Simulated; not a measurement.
# GaAs: Se on an As site, part 4 of 4

A defect calculation: Se on an As site in GaAs, supercell of 54 sites, in the charges +1, 0.

DFT LDA, scalar-relativistic, plane waves, PAW. Earlier steps stand in the parts before.

### 17 The log goes on: Se on a As site (c), charge +1, atoms relaxed at the host's cell

Output, continued (excerpt; [...] marks lines left out):

```text
    - { symbol: As, position: [0.24994536980174198, 0.5835637108920033, 0.5830631950780433] }
    - { symbol: As, position: [0.2494102633643579, 0.9169984101601976, 0.5847238101918363] }
    - { symbol: As, position: [0.5838742677874857, 0.24966795723059476, 0.5830608051214587] }
    - { symbol: As, position: [0.5838613863076499, 0.5835593899667422, 0.5830650876636861] }
[...]
    - { symbol: As, position: [0.5840890532839377, 0.5838222017709139, 0.9158584529200685] }
    - { symbol: As, position: [0.5841412144615326, 0.9163475574658076, 0.9158469746295856] }
    - { symbol: As, position: [0.917092546943088, 0.24976529545011716, 0.9164156392467546] }
    - { symbol: As, position: [0.9166130558945702, 0.5838385745990506, 0.9158421379641255] }
    - { symbol: As, position: [0.9172479355444088, 0.916850479846987, 0.9162831438866186] }
```

Wall time 6.8 min (8 threads of Intel Xeon at 2.50GHz (Skylake/Cascade Lake), shared host); peak memory 16 GiB.

Relaxation path:

```
step  energy from step 1 (eV/cell)  largest force component (eV/Å)
   1                        0.0000                          0.5914
   2                       -0.0361                          0.1227
   3                       -0.0394                          0.0048
   4                       -0.0394                          0.0048
```

Step 1 is the start. Step 4 solves the same geometry again.

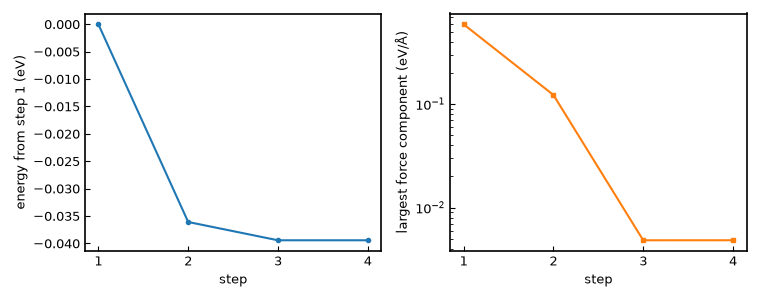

How energy and force went from step to step.

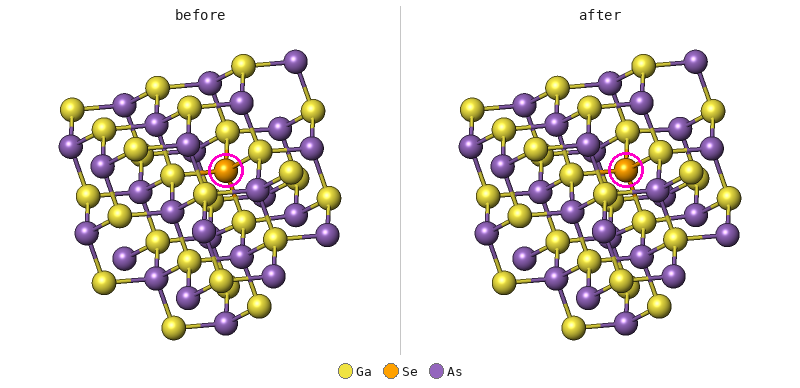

Before and after, at one scale. Each atom of the cell is drawn once, at one copy chosen for all pictures, so bonds across the cell's faces may be missing.

The atom that moved most is Ga13, by 0.06 Å.

For the maps the cell is shifted so that the defect's site lies at its middle.

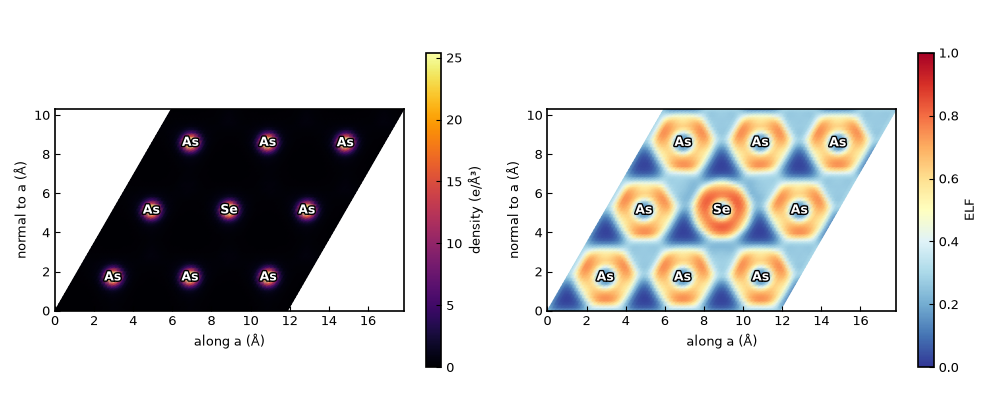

Density (left) and ELF (right) in a lattice plane of the grid's cell (edges 11.89 and 11.89 Å, at 0.499 of the third edge), which holds Se and As. Only atoms in the plane are labelled; the density scale stops at 25.39 e/Å³. Both are smooth fields of the valence electrons: close to the nuclei they are not physical.

Maxima of ELF outside the ion cores: 0.83 on the Se–Ga line, 0.8 Å from Se; 0.77 on the As–Ga line, 1.1 Å from As.

### 18 Putting the energies together

| charge | E(defect cell) - E(host) (eV) | image and alignment correction (eV) | over the neutral state, Fermi level at the valence top (eV) | formation energy (eV) | moment over the host's (μB) | largest move (Å) | neighbours |
| --- | --- | --- | --- | --- | --- | --- | --- |
| +1 | -618.422 | 0.129 | -0.612 | -0.46 | 0.00 | 0.11 | 4 Ga at 2.53 Å |
| 0 | -609.440 | 0.000 | 0.000 | 0.15 | 0.00 | 0.10 | 4 Ga at 2.52 Å |

Atoms are taken from and returned to the elements' standard states: As -4773.670 eV, Se -5383.259 eV an atom at this level. Charged cells are corrected for image charges with the static dielectric tensor and aligned with the host's potential at far atoms (dft place-levels); the valence top of the host lies at 8.238 eV on the runs' scale, and no band-filling term is added.

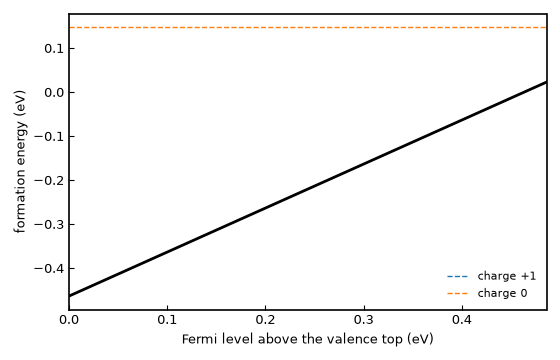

Energy of each charge state across the host's gap; the heavy line is the lowest.

### 19 What came out

This closing draws on all 4 parts. Changes of volume or cell count from the first structure of part 1.

| quantity | value |
| --- | --- |
| relaxed cell (conventional) | a = 5.603 Å, b = 5.603 Å, c = 5.603 Å, α = 90.00°, β = 90.00°, γ = 90.00° |
| space group (0.01 Å) | F-43m (No. 216) |
| volume | 21.99 Å³/atom |
| formation energy (elements from runs with the same settings, not shown) | -0.32 eV/atom |
| host gap | 0.49 eV |
| formation energy, neutral | 0.15 eV |
| moment, neutral | 0.00 μB |
| nearest atoms after relaxation, one image of each, neutral | 4 Ga at 2.52 Å |
| level (+1/0) above the valence top | 0.61 eV (outside the gap) |
| step 4, run with starting moments, spin_polarized true (against step 3) | 0.0 meV/atom |
| step 6, run with spin_polarized true, initial_magnetization 40 (against step 5) | converged, 16 SCF cycles |

In words: Relaxation lowered the volume by 7.5 %. Against the measured lattice constant a of GaAs, 5.65325 Å (298 K; a printed reference work, textbook), the calculated 5.603 Å is off by -0.9 %. That is the cell relaxed with LDA, without thermal expansion or zero-point motion. The neutral defect costs 0.15 eV against the elements. The neutral defect adds no moment in this cell, where a carrier can spread over band states. Among the charges computed the stable one is +1 at the valence top and stays so across the gap of 0.49 eV. In charge 0 the extra carrier would gain by moving to a band edge of the host at this level and cell size; a small cell and a semilocal functional both favour that, so a real bound level isn't ruled out. Levels are placed in the host's Kohn-Sham gap, which is usually too small at this level and squeezes them. With 54 host sites the defect feels its images, so energies are good to tenths of an eV at best. Other minima may exist. Where the defect's electrons or holes spill into a band, band filling in so small a cell adds more. Starting moments were lost in some runs.
